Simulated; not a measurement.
**Y: relaxing cell and atoms**

Aim: for Y, one run (relaxing cell and atoms).

Method: DFT LDA, scalar-relativistic, plane waves, PAW.

**The experiment to reproduce.**

The stable form of yttrium under ordinary conditions is the hcp α phase. Its hexagonal cell is given in a reference work as a = 3.65 Å and c = 5.73 Å [3]. A measurement on yttrium foil by EXAFS at the Y K-edge gives a first-shell Y–Y distance of 3.61 ± 0.01 Å, fitted as one shell of 12 neighbours [7]. In the hcp cell these are six neighbours at the distance a and six slightly closer ones, so the fitted distance is an average over the two sets and agrees with the cell.

The energy needed to separate the crystal into atoms comes from reference works. One gives 100.49 kcal/mol at 0 K and 100.7 kcal/mol at 298.15 K [2]; the difference of about 0.2 kcal/mol reflects the larger heat content of the gas. The formation enthalpy of the atomic gas is also given as 421.3 kJ/mol [1], which matches the room-temperature value. Cohesive energies are listed as 4.37 eV/atom at 0 K, relative to neutral ground-state atoms [5], and as 100.8 kcal/mol [6]; these are the same value in different units. A static calculation leaves out the zero-point motion of the crystal, and its cohesive energy should therefore be compared with the 0 K value raised by roughly 0.02 eV/atom.

The standard entropy at 298 K is 44.4 J/(mol K) [4]. The transition from the α phase to the bcc β phase, which takes place on heating shortly below the melting point, has a compiled enthalpy of 4.99 kJ/mol [4], also given as 5.0 kJ/mol [11].

The compiled densities are 4.47 g/cm³ [10], 4.457 g/cm³ [8] and 4.478 g/cm³ [9]. The first is the usual value and agrees with the cell above; the other two are slightly off, one low and one high.

Sources

[1] a printed reference work, on standard thermodynamic data of minerals and elements
[2] a printed reference work, on thermochemical properties of yttrium and zinc compounds
[3] a printed reference work, on periodic table of element crystal structure data
[4] a printed reference work, on thermodynamic properties of rare-earth metals
[5] a printed reference work, on covalent crystals and cohesive energies of elements
[6] a printed reference work, on crystal bonding, cohesive energies and elasticity of elements
[7] "Local Environment of Sc and Y Dopant Ions in Aluminum Nitride Thin Films" (2024, doi:10.1021/acsaelm.3c01390)
[8] a printed reference work, on nodularising agents and rare earths for cast iron
[9] a printed reference work, on physical and magnetic constants of rare-earth metals
[10] a printed reference work, on physical constants of elements and simple compounds
[11] a printed reference work, on enthalpies of polymorphic transitions in elements and compounds

The values used for the comparison:

From a printed reference work, data compilation, for a bulk crystal of Y: lattice constant a 3.65 Å; lattice constant c 5.73 Å.

How close the calculation comes is told below.

## (1) The structure to begin with

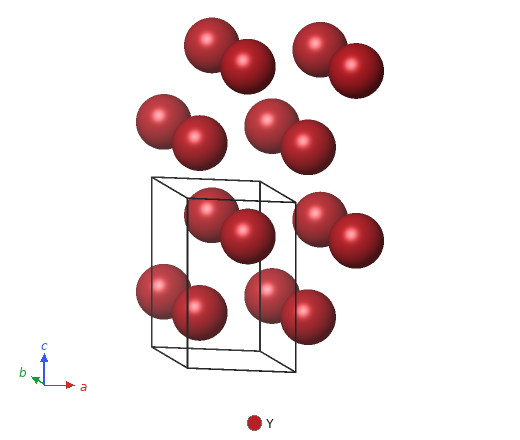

Start, viewed slightly off an axis; yttrium red. 2×2×2 cells are drawn.

Structure file:

```
Y
1.0
     3.64740    0.00000    0.00000
    -1.82370    3.15874    0.00000
     0.00000    0.00000    5.73060
Y
2
Direct
  0.33333 0.66667 0.25000
  0.66667 0.33333 0.75000
```

The structure rests on an entry of the Crystallography Open Database; cell or positions may have been set otherwise for this series.

## (2) Relaxing cell and atoms: Y, no spin

input.yaml reads:

```yaml
crystal:
  lattice:
    - [3.6474, 0.0, 0.0]
    - [-1.8237, 3.1587410578, 0.0]
    - [0.0, 0.0, 5.7306]
  atoms:
    - { symbol: "Y", position: [0.3333333333, 0.6666666667, 0.25] }
    - { symbol: "Y", position: [0.6666666667, 0.3333333333, 0.75] }
scf:
  occupations: { method: methfessel_paxton, width: 0.1 }
output:
  forces: true
  stress: true
  eigenvalues: true
  write_density: true
  write_potential: true
  elf: true
  volumetric_format: npy
kpoints:
  mp_grid: { grid: [15, 15, 8] }
hamiltonian:
  xc: lda
relax:
  f_tol: 0.01
  adjacent_minimum: "off"
  cell: { stress_tol: 0.05 }
```

On the command line:

```bash
> dft run input.yaml --threads 1 --pin off --max-ram 3072MiB --backend cpu --events-out ev --progress --plain --runs-dir out
```

What it wrote:

```text
Warning: RAYON_NUM_THREADS=1 ignored (pool sized by the plan → 1); use --threads N
Engine: dft, x86_64-unknown-linux-gnu
Pseudopotentials: kind: paw
Pseudopotential: Y, paw, valence charge 11, recommended cutoff 420 eV (normal), Y.paw
Functional definition: SPW92
  exchange = slater_x
  correlation = pw_c
Crystal: 2 atoms, lattice volume = 66.023 Å³
Basis set: ecut = 420 eV, 1267 PW (Γ)
Bands: 15, of which v1, the nominal top of the filled ones, is band 11 counted from 1 (10 counted from 0)
Symmetry: 24 space group operations
Space group: P63/mmc (ITA 194), of the structure as read, at distance tolerance 4.0e-5 Å
k-points: 135 of 1800
Non-local potential: Y, projectors of the file, l = 0: 3, l = 1: 2, l = 2: 2, l = 3: 1
PAW form: soft (Blöchl's): semilocal exchange-correlation on the pseudo side does not see the compensation charge
PAW frozen core: Y, regenerated for the run's functional, and the local potential with it (the file was generated under x = pbe(κ = 0.804, μ = 0.2195149727645171), c = pbe(β = 0.06672455060314922))
PAW one-centre angular grid: Y, 590 points (default); XC on 64 Gauss nodes
Initial density: superposition of atomic densities (neutral atoms: chi_scale 0, normalization atom), corrected by the library's trained network
Initial wavefunctions: pseudopotential atomic-orbital guess
Functional: x = slater, c = lda
SCF iter   1: F=—  HF=-7491.034647 eV  |F-HF|=—  |Δ(HF+E_count)|=         —  Δρ=4.75e-3  dr2=4.06e-3  ethr=1.77e-3  ⟨swp⟩=4.3  Hψ=8859  notcnv=0
preconditioner: auto → Kerker (q_TF=auto, 2.272 Å⁻¹)  [metal: Δε(μ)=0.009 eV  Ē_g=2.495 eV  σ=0.100 eV  W_gap=0.08  n_scr=22 (ndim 8)  ℏωp=11.2 eV  f_vac=0.000  D(μ)=3.50/eV (n_scr^D=34)]
SCF iter   2: F=—  HF=-7491.033986 eV  |F-HF|=—  |Δ(HF+E_count)|=   6.61e-4  S|Δr|=    0.00e0  Δρ=2.53e-3  dr2=1.30e-3  ethr=1.84e-5  ⟨swp⟩=2.8  Hψ=4335  notcnv=0
SCF iter   3: F=—  HF=-7491.033888 eV  |F-HF|=—  |Δ(HF+E_count)|=   9.81e-5  S|Δr|=    0.00e0  Δρ=2.77e-4  dr2=3.33e-5  ethr=5.90e-6  ⟨swp⟩=3.0  Hψ=3474  notcnv=0
SCF iter   4: F=—  HF=-7491.033884 eV  |F-HF|=—  |Δ(HF+E_count)|=   4.03e-6  S|Δr|=    0.00e0  Δρ=1.15e-4  dr2=6.23e-6  ethr=1.51e-7  ⟨swp⟩=2.0  Hψ=3169  notcnv=0
SCF iter   5: F=—  HF=-7491.033885 eV  |F-HF|=—  |Δ(HF+E_count)|=   1.01e-6  S|Δr|=    0.00e0  Δρ=1.78e-5  dr2=2.66e-7  ethr=2.83e-8  ⟨swp⟩=2.0  Hψ=3229  notcnv=0
SCF iter   6: F=-7491.033885 eV  HF=-7491.033885 eV  |F-HF|=1.82e-8  |Δ(HF+E_count)|=   6.40e-8  S|Δr|=    0.00e0  Δρ=6.07e-6  dr2=2.43e-8  ethr=4.55e-10  ⟨swp⟩=7.5  Hψ=10830  notcnv=0
SCF 1 converged in 6 iterations: F = -7491.033885 eV  dr2 = 2.43e-8
relax step   1: F+E_penalty+E_count = -7491.03388495 eV  Δ(F+E_penalty+E_count) = +0.000e0 eV  max|allowed force component| = 6.939e-17 eV/Å  Δτ_max = 0.0000 Å  P = -3.851 GPa  Ω = 66.023 Å³  (6 SCF iters, dr2 threshold 1.00e-7 eV, accepted)
Crystal: 2 atoms, lattice volume = 59.742 Å³
Basis set: ecut = 420 eV, 1153 PW (Γ)
Initial density: handed on by an earlier stage of this run
Initial wavefunctions: those handed on with the density
iter 1 solved again at ethr=1.75e-6 eV; its pass at ethr=3.10e-3 eV (dr2=3.84e-4 eV) is discarded
SCF iter   1: F=—  HF=-7491.114925 eV  |F-HF|=—  |Δ(HF+E_count)|=         —  Δρ=1.13e-3  dr2=4.68e-4  ethr=1.75e-6  ⟨swp⟩=2.0  Hψ=15294  notcnv=0
preconditioner: auto → Kerker (q_TF=auto, 2.310 Å⁻¹)  [metal: Δε(μ)=0.003 eV  Ē_g=2.645 eV  σ=0.100 eV  W_gap=0.02  n_scr=10 (ndim 8)  ℏωp=11.8 eV  f_vac=0.000  D(μ)=3.21/eV (n_scr^D=34)]
SCF iter   2: F=—  HF=-7491.114933 eV  |F-HF|=—  |Δ(HF+E_count)|=   7.33e-6  S|Δr|=    0.00e0  Δρ=6.30e-4  dr2=1.54e-4  ethr=1.75e-6  ⟨swp⟩=1.7  Hψ=3068  notcnv=0
SCF iter   3: F=—  HF=-7491.114955 eV  |F-HF|=—  |Δ(HF+E_count)|=   2.26e-5  S|Δr|=    0.00e0  Δρ=7.82e-5  dr2=3.67e-6  ethr=7.02e-7  ⟨swp⟩=2.6  Hψ=3453  notcnv=0
SCF iter   4: F=-7491.114955 eV  HF=-7491.114955 eV  |F-HF|=8.04e-9  |Δ(HF+E_count)|=   6.75e-8  S|Δr|=    0.00e0  Δρ=1.15e-5  dr2=8.08e-8  ethr=9.09e-10  ⟨swp⟩=6.0  Hψ=12260  notcnv=0
SCF 2 converged in 4 iterations: F = -7491.114955 eV  dr2 = 8.08e-8
relax step   2: F+E_penalty+E_count = -7491.11495518 eV  Δ(F+E_penalty+E_count) = -8.107e-2 eV  max|allowed force component| = 1.573e-16 eV/Å  Δτ_max = 0.0000 Å  P = +0.071 GPa  Ω = 59.742 Å³  energy of the carried Pulay correction = +9.104e-5 eV  (4 SCF iters, dr2 threshold 2.00e-7 eV, accepted)
Crystal: 2 atoms, lattice volume = 59.843 Å³
iter 1 solved again at ethr=6.52e-9 eV; its pass at ethr=3.10e-3 eV (dr2=1.43e-6 eV) is discarded
SCF iter   1: F=—  HF=-7491.114986 eV  |F-HF|=—  |Δ(HF+E_count)|=         —  Δρ=2.77e-5  dr2=3.78e-7  ethr=6.52e-9  ⟨swp⟩=3.5  Hψ=14464  notcnv=0
preconditioner: auto → Kerker (q_TF=auto, 2.309 Å⁻¹)  [metal: Δε(μ)=0.003 eV  Ē_g=2.643 eV  σ=0.100 eV  W_gap=0.03  n_scr=10 (ndim 8)  ℏωp=11.8 eV  f_vac=0.000  D(μ)=3.21/eV (n_scr^D=34)]
SCF iter   2: F=—  HF=-7491.114986 eV  |F-HF|=—  |Δ(HF+E_count)|=   1.94e-8  S|Δr|=    0.00e0  Δρ=1.58e-5  dr2=1.37e-7  ethr=1.72e-9  ⟨swp⟩=1.0  Hψ=2035  notcnv=0
SCF iter   3: F=-7491.114986 eV  HF=-7491.114986 eV  |F-HF|=1.23e-9  |Δ(HF+E_count)|=   9.77e-9  S|Δr|=    0.00e0  Δρ=1.86e-6  dr2=3.14e-9  ethr=1.04e-10  ⟨swp⟩=5.4  Hψ=11097  notcnv=0
SCF 3 converged in 3 iterations: F = -7491.114986 eV  dr2 = 3.14e-9
relax step   3: F+E_penalty+E_count = -7491.11498550 eV  Δ(F+E_penalty+E_count) = -3.032e-5 eV  max|allowed force component| = 1.110e-16 eV/Å  Δτ_max = 0.0000 Å  P = -0.003 GPa  Ω = 59.843 Å³  energy of the carried Pulay correction = +8.953e-5 eV  (3 SCF iters, dr2 threshold 2.28e-8 eV, accepted)
Initial wavefunctions: pseudopotential atomic-orbital guess (no wavefunctions were taken with the density)
iter 1 solved again at ethr=1.49e-7 eV; its pass at ethr=3.10e-3 eV (dr2=3.27e-5 eV) is discarded
SCF iter   1: F=—  HF=-7491.114860 eV  |F-HF|=—  |Δ(HF+E_count)|=         —  Δρ=3.21e-5  dr2=7.60e-8  ethr=1.49e-7  ⟨swp⟩=3.1  Hψ=15188  notcnv=0
SCF iter   2: F=—  HF=-7491.114860 eV  |F-HF|=—  |Δ(HF+E_count)|=   1.85e-7  S|Δr|=    0.00e0  Δρ=1.65e-5  dr2=2.03e-8  ethr=3.45e-10  ⟨swp⟩=2.1  Hψ=3100  notcnv=0
SCF iter   3: F=—  HF=-7491.114860 eV  |F-HF|=—  |Δ(HF+E_count)|=   2.97e-9  S|Δr|=    0.00e0  Δρ=5.84e-7  dr2=1.41e-10  ethr=9.21e-11  ⟨swp⟩=2.0  Hψ=2556  notcnv=0
SCF iter   4: F=-7491.114860 eV  HF=-7491.114860 eV  |F-HF|=6.37e-12  |Δ(HF+E_count)|=  3.73e-11  S|Δr|=    0.00e0  Δρ=1.74e-7  dr2=1.05e-11  ethr=1.00e-12  ⟨swp⟩=6.0  Hψ=9080  notcnv=0
SCF 4 converged in 4 iterations: F = -7491.114860 eV  dr2 = 1.05e-11
relax step   4: F+E_penalty+E_count = -7491.11486028 eV  Δ(F+E_penalty+E_count) = +1.252e-4 eV  max|allowed force component| = 7.170e-17 eV/Å  Δτ_max = 0.0000 Å  P = -0.002 GPa  Ω = 59.843 Å³  stress off target by 1.92e-2 GPa  SCF on the basis re-selected at this cell (its energy is not comparable with the rows above)  (4 SCF iters)
basis re-selected at this cell: Δ(F+E_penalty+E_count) = +1.252e-4 eV, ΔP = +0.002 GPa vs the last step (what re-selecting the basis moved, of the pressure what is left beyond the Pulay correction that the steps carried, after the strain that the cell walked since its last selection, with what the two solves' SCF thresholds leave and, on support functions, any second-order correction that the steps lacked; it is no measure of the basis error at this ecutwfc). The dense FFT grid was sized anew with the basis: this SCF ran on 24×24×40 points, the steps before it on 25×25×40, so part of this shift can come from that change (see relax.cell in the input reference). This SCF's stress stands 1.92e-2 GPa from its target on what of the cell is left free (relax.cell.stress_tol is 5.00e-2 GPa) and its largest allowed force component is 7.17e-17 eV/Å (relax.f_tol is 1.00e-2 eV/Å): within both
SCF converged after 4 iterations
Stability not checked: this state was not tested for a lower state beside it, because cold or Methfessel-Paxton smearing, or corrected tetrahedra, fill the levels in a way that the test cannot read (fill_not_monotonic; see scf.lower_state_search)
Free energy (F): -7491.114860 eV
Harris-Foulkes:  -7491.114860 eV  (|F-HF|=6.37e-12)
Internal energy: -7491.115896 eV  (E = F + TS)
E sigma→0 (E₀):  -7491.115119 eV
Entropy (-TS):   0.001036 eV (0.518 meV/atom)
Fermi energy:    10.170756 eV
--- Per-component energies (eV) ---
  E_band       = -220.806244
  E_kinetic    = 612.708868
  E_local      = -1169.536525  (includes V_loc(G=0)·N_el)
  E_nonlocal   = 108.897484
  E_hartree    = 368.950239
  E_xc         = -343.491351
  E_vxc        = -397.181857  (∫ρ·V_xc dr)
  E_paw        = -5448.981853  (= ΣΔE_a)
  E_vpaw       = -113.594639  (= ΣTr[D̂ρ^β])
  E_aug_tail   = 0.000003  (compensation charges beyond the density's cutoff)
  E_ewald      = -1620.321932
  E_core_change = 0.659172  (= ΣΔE_core)
  E_smearing   = 0.001036  (= −TS)
  E_closure    = -0.000000  (closes the sum)
  Σ components = -7491.114860   (vs F -7491.114860, Δ=0.00e0)
--- Forces (eV/Å), atoms counted from 1 ---
  atom   1  Y      0.00000000    -0.00000000     0.00000000
  atom   2  Y     -0.00000000     0.00000000    -0.00000000
  max |Σ_I F_I| component: 9.25e-18 eV/Å
--- Stress (GPa, compression-positive) ---
        0.006889       0.000000      -0.000000
        0.000000       0.006889      -0.000000
       -0.000000      -0.000000      -0.019242
  P = ⅓ Tr σ = -0.0018 GPa (-0.018 kbar)
--- Band table (eV; the first three rows and the last of 135) ---
  k-point 0: bands = ["-32.1575", "-32.0407", "-12.6265", "-11.9724", "-11.9724", "-11.8443", "-11.8443", "-11.7867", "5.3940", "8.1701", "11.5166", "11.9242", "11.9242", "12.3738", "12.6246"]
  k-point 1: bands = ["-32.1531", "-32.0452", "-12.5967", "-11.9676", "-11.9676", "-11.8492", "-11.8492", "-11.8212", "5.5098", "8.1272", "11.3645", "11.8495", "11.8495", "12.2617", "12.5180"]
  k-point 2: bands = ["-32.1406", "-32.0580", "-12.5111", "-11.9538", "-11.9538", "-11.9181", "-11.8632", "-11.8632", "5.8436", "7.9455", "11.0924", "11.7453", "11.7453", "11.9587", "12.2732"]
  k-point 134: bands = ["-32.0412", "-32.0412", "-12.4570", "-12.4570", "-12.2537", "-12.2537", "-11.9253", "-11.9253", "9.7096", "9.7096", "9.7614", "9.7614", "10.7256", "10.7256", "13.0732"]
--- Relaxed structure (3 steps of the walk, 3 accepted, 1 SCFs on fresh bases) ---
  F+E_penalty+E_count = -7491.11486028 eV   max|allowed force component| = 7.170e-17 eV/Å   (the final SCF, on the basis selected at the relaxed cell)
  cell:  # Å, volume = 59.8433 Å³
    - [3.5452509275345774, 0.0, -9.269509825181437e-34]
    - [-1.7726254637672887, 3.0702773660352882, -4.011033974311371e-18]
    - [-1.4563758568809749e-33, -7.276833039720922e-18, 5.49782785408784]
  atoms:
    - { symbol: Y, position: [0.3333333333333333, 0.6666666666666666, 0.25] }
    - { symbol: Y, position: [0.6666666666666666, 0.3333333333333333, 0.7500000000000001] }
```

Run time: 14 s. Hardware: 1 thread of Intel Xeon 6975P-C (Granite Rapids), shared host; peak memory 0.46 GiB.

The steps of the relaxation:

```
step  energy from step 1 (eV/cell)  largest force component (eV/Å)  pressure (GPa)  volume (Å³)
   1                        0.0000                          0.0000           -3.85        66.02
   2                       -0.0811                          0.0000            0.07        59.74
   3                       -0.0811                          0.0000            0.00        59.84
   4                       -0.0810                          0.0000            0.00        59.84
```

Step 1 is the start. Step 4 repeats the geometry before it on a plane-wave basis chosen anew for that cell, so its energy need not be comparable with the rows above.

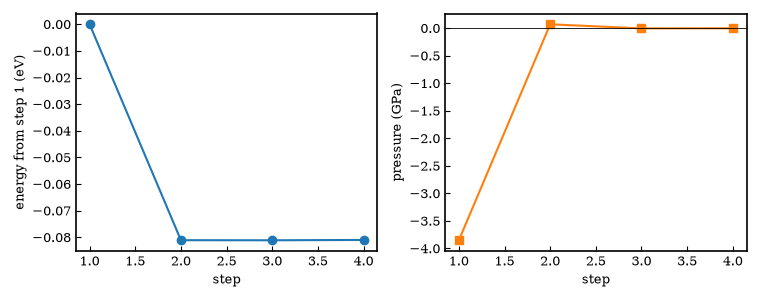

Energy and pressure along the relaxation.

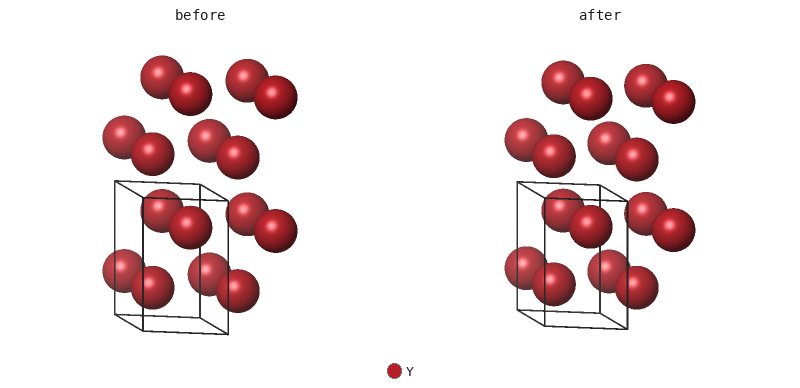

The structure before (left) and after (right) the relaxation, drawn at the same scale.

|  | before | after | change |
| --- | --- | --- | --- |
| a (Å) | 3.647 | 3.545 | -2.8 % |
| b (Å) | 3.647 | 3.545 | -2.8 % |
| c (Å) | 5.731 | 5.498 | -4.1 % |
| volume (Å³/atom) | 33.01 | 29.92 | -9.4 % |
| shortest distance (Å) | 3.556 | 3.427 | -3.6 % |
| space group (0.01 Å) | P6_3/mmc | P6_3/mmc | same |

Forces and stress were held to the start's 24 operations: a distortion of lower symmetry was not tested.

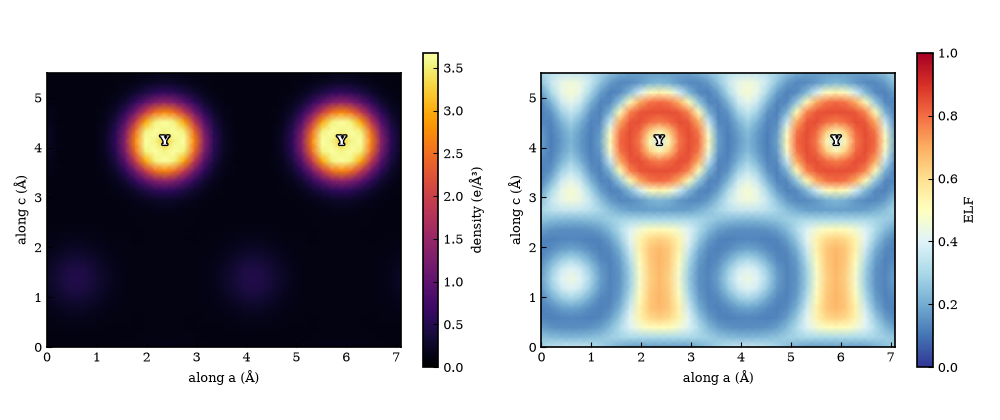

Density (left) and ELF (right) in a lattice plane of the grid's cell (edges 3.55 and 5.50 Å, at 0.333 of the third edge), which holds Y. Only atoms in the plane are labelled. Both are smooth fields of the valence electrons: close to the nuclei they are not physical.

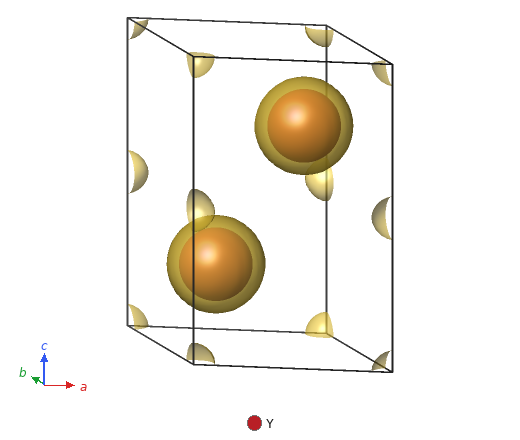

Surface of ELF = 0.72, drawn in one cell.

Maxima of ELF outside the ion cores: 0.78 between the atoms, 2.5 Å from Y.

## (3) Results

| step | volume (Å³/atom) | pressure (GPa) | energy (eV) | gap on the mesh (eV) | time |
| --- | --- | --- | --- | --- | --- |
| 2 | 29.92 | 0.0 | -7491.115 | 0.00 | 14 s |

```
            quantity                                                                       value
relaxed cell, step 2  a = 3.545 Å, b = 3.545 Å, c = 5.498 Å, α = 90.00°, β = 90.00°, γ = 120.00°
```

**Reading.** Measured lattice constant a of Y: 3.65 Å (a printed reference work, data compilation). This calculation gives 3.545 Å (-2.9 %). A measured lattice constant c of Y is 5.73 Å (a printed reference work, data compilation); the calculated 5.498 Å misses it by -4.1 %. That is the cell relaxed with LDA, without thermal expansion or zero-point motion.
